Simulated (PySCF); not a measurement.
**HNO2 (nitrous acid): CCSD(T)/STO-6G**

Aim: the vertical singlet–triplet gap of HNO2 (nitrous acid) at CCSD(T)/STO-6G, from 2 runs. Input form: a Python script.

Program for the calculation: PySCF 2.14.0.

4 further runs of the same task are left out: 4 set aside as unsound or not needed.

**What is known from experiment.**

Nitrous acid has planar trans and cis conformers, which need separate calculations. For the ideal gas at 0 K, a reference work gives formation enthalpies from the elements of $-17.37 \pm 0.32$ kcal/mol (trans) and $-16.85 \pm 0.32$ kcal/mol (cis) [1]. Another compilation gives $-78.66$ and $-76.57$ kJ/mol, respectively, for the gas [2]; these fit room temperature rather than 0 K, since the thermal shift makes the formation enthalpy more negative by roughly 6 kJ/mol. Both place trans lower, by $0.52$ kcal/mol [1] and $2.09$ kJ/mol [2]. Zero-point energy makes the 0 K formation enthalpies less negative than static reaction energies, by roughly 5 kcal/mol. The total dipole moment of the gas-phase cis conformer is compiled as $1.423$ D [4].

Infrared spectra were taken at 11 K in solid argon, on material sublimed from electron-irradiated ice and redeposited with the argon; both conformers were identified by comparison with literature band positions [3]. The trans lines include the O–H stretch at $3568.4$ cm$^{-1}$, the N=O stretch at $1688.1$ cm$^{-1}$ and, as the lower member of a close pair, the N–O–H bend at $1263.8$ cm$^{-1}$ [3]. For cis, the N=O stretch lies at $1632.8$ cm$^{-1}$ and the N–O stretch at $850.2$ cm$^{-1}$ [3]. These are anharmonic fundamentals of a molecule held in a matrix. A harmonic calculation should place the O–H stretch higher, by roughly 200 cm$^{-1}$, mostly through anharmonicity, with a smaller contribution from the lowering of this mode by argon.

Sources

[1] a printed reference work, on enthalpies of formation of small gas molecules
[2] a printed reference work, on thermochemical data and chemical exergy of inorganic compounds
[3] "VIZSLA -- Versatile Ice Zigzag Sublimation Setup for Laboratory Astrochemistry" (2021, arXiv:2107.00445)
[4] a printed reference work, on electric dipole moments of small molecules

The runs below aren't set against these values.

### 1 The molecule

The species is HNO2 (4 atoms), meant as a singlet with charge 0. As SMILES, `O=NO`. The shape is that of a GFN2-xTB optimisation.

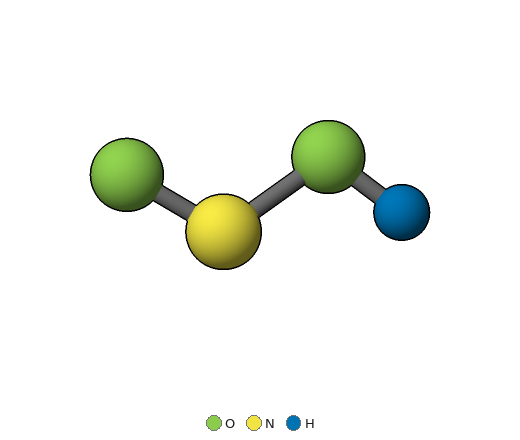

Viewed from a chosen angle; oxygen green, nitrogen yellow, hydrogen blue.

### 2 The energy at CCSD(T)/STO-6G

File input.py:

```python
from pyscf import gto, scf, cc

mol = gto.M(
    atom='''
O      0.802567     0.086342     2.780373
N      0.603408    -0.777471     0.731853
O     -0.675142     0.785956    -0.954992
H     -0.730814    -0.094826    -2.557234
''',
    max_memory=1860,
    charge=0,
    unit='bohr',
    verbose=3,
    basis='sto-6g',
)

hf = scf.RHF(mol)
hf.conv_tol = 1e-10
hf.kernel()
if not hf.converged:
    hf = hf.newton().run(hf.mo_coeff, hf.mo_occ)

mycc = cc.CCSD(hf, frozen=3)
mycc.kernel()
e_t = mycc.ccsd_t()
e_tot = mycc.e_tot + e_t
print('E = %.10f Eh' % e_tot)
```

Run with:

```sh
$ OMP_NUM_THREADS=1 python input.py
```

Standard output:

```text
converged SCF energy = -203.851773798391
E(CCSD) = -204.0423638138493  E_corr = -0.190590015458758
CCSD(T) correction = -0.00681356256537819
E = -204.0491773764 Eh
```

Run time: 0.72 s. Hardware: 1 thread of Intel Xeon Platinum 8488C (Sapphire Rapids), shared host; peak memory 0.1 GiB.

### 3 The triplet

File job.py:

```python
from pyscf import gto, cc

mol = gto.M(
    atom='''
O    0.424700   0.045690   1.471310
N    0.319310  -0.411420   0.387280
O   -0.357270   0.415910  -0.505360
H   -0.386730  -0.050180  -1.353230
''',
    charge=0,
    verbose=4,
    max_memory=1860,
    spin=2,
    basis='sto-6g',
)

myscf = mol.UHF()
myscf.conv_tol = 1e-10
myscf.kernel()
if not myscf.converged:
    myscf = myscf.newton().run(myscf.mo_coeff, myscf.mo_occ)

mycc = cc.CCSD(myscf, frozen=3)
mycc.kernel()
e_t = mycc.ccsd_t()
e_tot = mycc.e_tot + e_t
print('Final energy', e_tot)
```

Run with:

```sh
$ OMP_NUM_THREADS=1 python job.py
```

Standard output:

```text
PySCF version 2.14.0

[INPUT] num. atoms = 4
[INPUT] num. electrons = 24
[INPUT] charge = 0
[INPUT] spin (= nelec alpha-beta = 2S) = 2
[INPUT] symmetry False subgroup None
[INPUT] Mole.unit = angstrom
[INPUT] Symbol           X                Y                Z      unit          X                Y                Z       unit  Magmom
[INPUT]  1 O      0.424700000000   0.045690000000   1.471310000000 AA    0.802566685103   0.086341586631   2.780372944334 Bohr   0.0
[INPUT]  2 N      0.319310000000  -0.411420000000   0.387280000000 AA    0.603408448835  -0.777471122169   0.731853133522 Bohr   0.0
[INPUT]  3 O     -0.357270000000   0.415910000000  -0.505360000000 AA   -0.675142452523   0.785955992468  -0.954991994310 Bohr   0.0
[INPUT]  4 H     -0.386730000000  -0.050180000000  -1.353230000000 AA   -0.730813784153  -0.094826456931  -2.557234083545 Bohr   0.0

nuclear repulsion = 69.8154170979386
number of shells = 10
number of NR pGTOs = 96
number of NR cGTOs = 16
basis = sto-6g
ecp = {}

******** <class 'pyscf.scf.uhf.UHF'> ********
method = UHF
initial guess = minao
damping factor = 0
level_shift factor = 0
DIIS = <class 'pyscf.scf.diis.CDIIS'>
diis_start_cycle = 1
diis_space = 8
diis_damp = 0
SCF conv_tol = 1e-10
SCF conv_tol_grad = None
SCF max_cycles = 50
direct_scf = True
direct_scf_tol = 1e-13
number electrons alpha = 13  beta = 11
Set gradient conv threshold to 1e-05
init E= -204.313874972529
[... the frontier-level lines of each cycle are left out ...]


[... 59 lines left out ...]
cycle= 16 E= -203.82474199052  delta_E= -6.49e-11  |g|= 2.2e-06  |ddm|= 1.83e-05
Extra cycle  E= -203.824741990528  delta_E= -7.67e-12  |g|= 1.47e-06  |ddm|= 3.77e-06
converged SCF energy = -203.824741990528  <S^2> = 2.0209139  2S+1 = 3.0139104

******** <class 'pyscf.cc.uccsd.UCCSD'> ********
CC2 = 0
CCSD nocc = (np.int64(10), np.int64(8)), nmo = (13, 13)
frozen orbitals 3
max_cycle = 50
direct = 0
conv_tol = 1e-07
conv_tol_normt = 1e-06
diis_space = 6
diis_start_cycle = 0
diis_start_energy_diff = 1e+09
Init t2, MP2 energy = -0.102156209155969
Init E_corr(UCCSD) = -0.102156209158159
cycle = 1  E_corr(UCCSD) = -0.121089605725735  dE = -0.0189333966  norm(t1,t2) = 0.0788249
cycle = 2  E_corr(UCCSD) = -0.129104164332533  dE = -0.00801455861  norm(t1,t2) = 0.0471931
cycle = 3  E_corr(UCCSD) = -0.13978516563589  dE = -0.0106810013  norm(t1,t2) = 0.0332149
cycle = 4  E_corr(UCCSD) = -0.139917169788784  dE = -0.000132004153  norm(t1,t2) = 0.012255
cycle = 5  E_corr(UCCSD) = -0.140295614856847  dE = -0.000378445068  norm(t1,t2) = 0.00526363
cycle = 6  E_corr(UCCSD) = -0.14049957876319  dE = -0.000203963906  norm(t1,t2) = 0.00207163
cycle = 7  E_corr(UCCSD) = -0.140454207939223  dE = 4.5370824e-05  norm(t1,t2) = 0.000612977
cycle = 8  E_corr(UCCSD) = -0.140462595250963  dE = -8.38731174e-06  norm(t1,t2) = 0.000238919
cycle = 9  E_corr(UCCSD) = -0.140463327052123  dE = -7.3180116e-07  norm(t1,t2) = 9.82297e-05
cycle = 10  E_corr(UCCSD) = -0.140463799105997  dE = -4.72053875e-07  norm(t1,t2) = 3.98167e-05
cycle = 11  E_corr(UCCSD) = -0.140462541854451  dE = 1.25725155e-06  norm(t1,t2) = 1.81963e-05
cycle = 12  E_corr(UCCSD) = -0.140461592871322  dE = 9.48983128e-07  norm(t1,t2) = 8.24086e-06
cycle = 13  E_corr(UCCSD) = -0.140461312532151  dE = 2.80339172e-07  norm(t1,t2) = 3.77497e-06
cycle = 14  E_corr(UCCSD) = -0.140461267408694  dE = 4.51234572e-08  norm(t1,t2) = 2.00601e-06
cycle = 15  E_corr(UCCSD) = -0.140461288600366  dE = -2.11916724e-08  norm(t1,t2) = 8.7696e-07
UCCSD converged
E(UCCSD) = -203.9652032791284  E_corr = -0.1404612886003661
UCCSD(T) correction = -0.00252154032909623
Final energy -203.96772481945754
```

Wall time 0.97 s (1 thread of Intel Xeon Platinum 8488C (Sapphire Rapids), shared host); peak memory 0.12 GiB.

### 4 Outcome

At CCSD(T)/STO-6G, 3 core orbitals frozen:

| quantity | value |
| --- | --- |
| singlet: total energy | -204.04918 Eh |
| singlet: dipole moment (Hartree–Fock density) | 1.77 D |
| singlet: HOMO energy (Hartree–Fock orbitals) | -9.22 eV |
| singlet: LUMO energy (Hartree–Fock orbitals) | 6.07 eV |
| singlet: HOMO–LUMO gap (Hartree–Fock orbitals) | 15.29 eV |
| singlet: correlation energy (3 core orbitals frozen) | -197.4 mEh |
| singlet: (T) correction | -6.81 mEh |
| singlet: T1 diagnostic | 0.019 |
| triplet: total energy | -203.96772 Eh |
| triplet: dipole moment (Hartree–Fock density) | 1.60 D |
| triplet: HOMO energy (Hartree–Fock orbitals) (highest over α and β) | -8.12 eV |
| triplet: LUMO energy (Hartree–Fock orbitals) (lowest over α and β) | 5.95 eV |
| triplet: correlation energy (3 core orbitals frozen) | -143.0 mEh |
| triplet: (T) correction | -2.52 mEh |
| triplet: ⟨S²⟩ of the reference determinant | 2.021 |
| triplet: T1 diagnostic | 0.036 |
| vertical energy of the triplet above the singlet | 2.216 eV |

At this shape the triplet lies 2.22 eV (214 kJ/mol) above the singlet. In a minimal basis such a difference can be off by several eV, whatever the method. The triples (singlet) make up 3.5 % of the correlation energy. Mulliken charges (triplet) of the mean-field density run from -0.22 on O3 to +0.25 on H4. The triples (triplet) make up 1.8 % of the correlation energy.
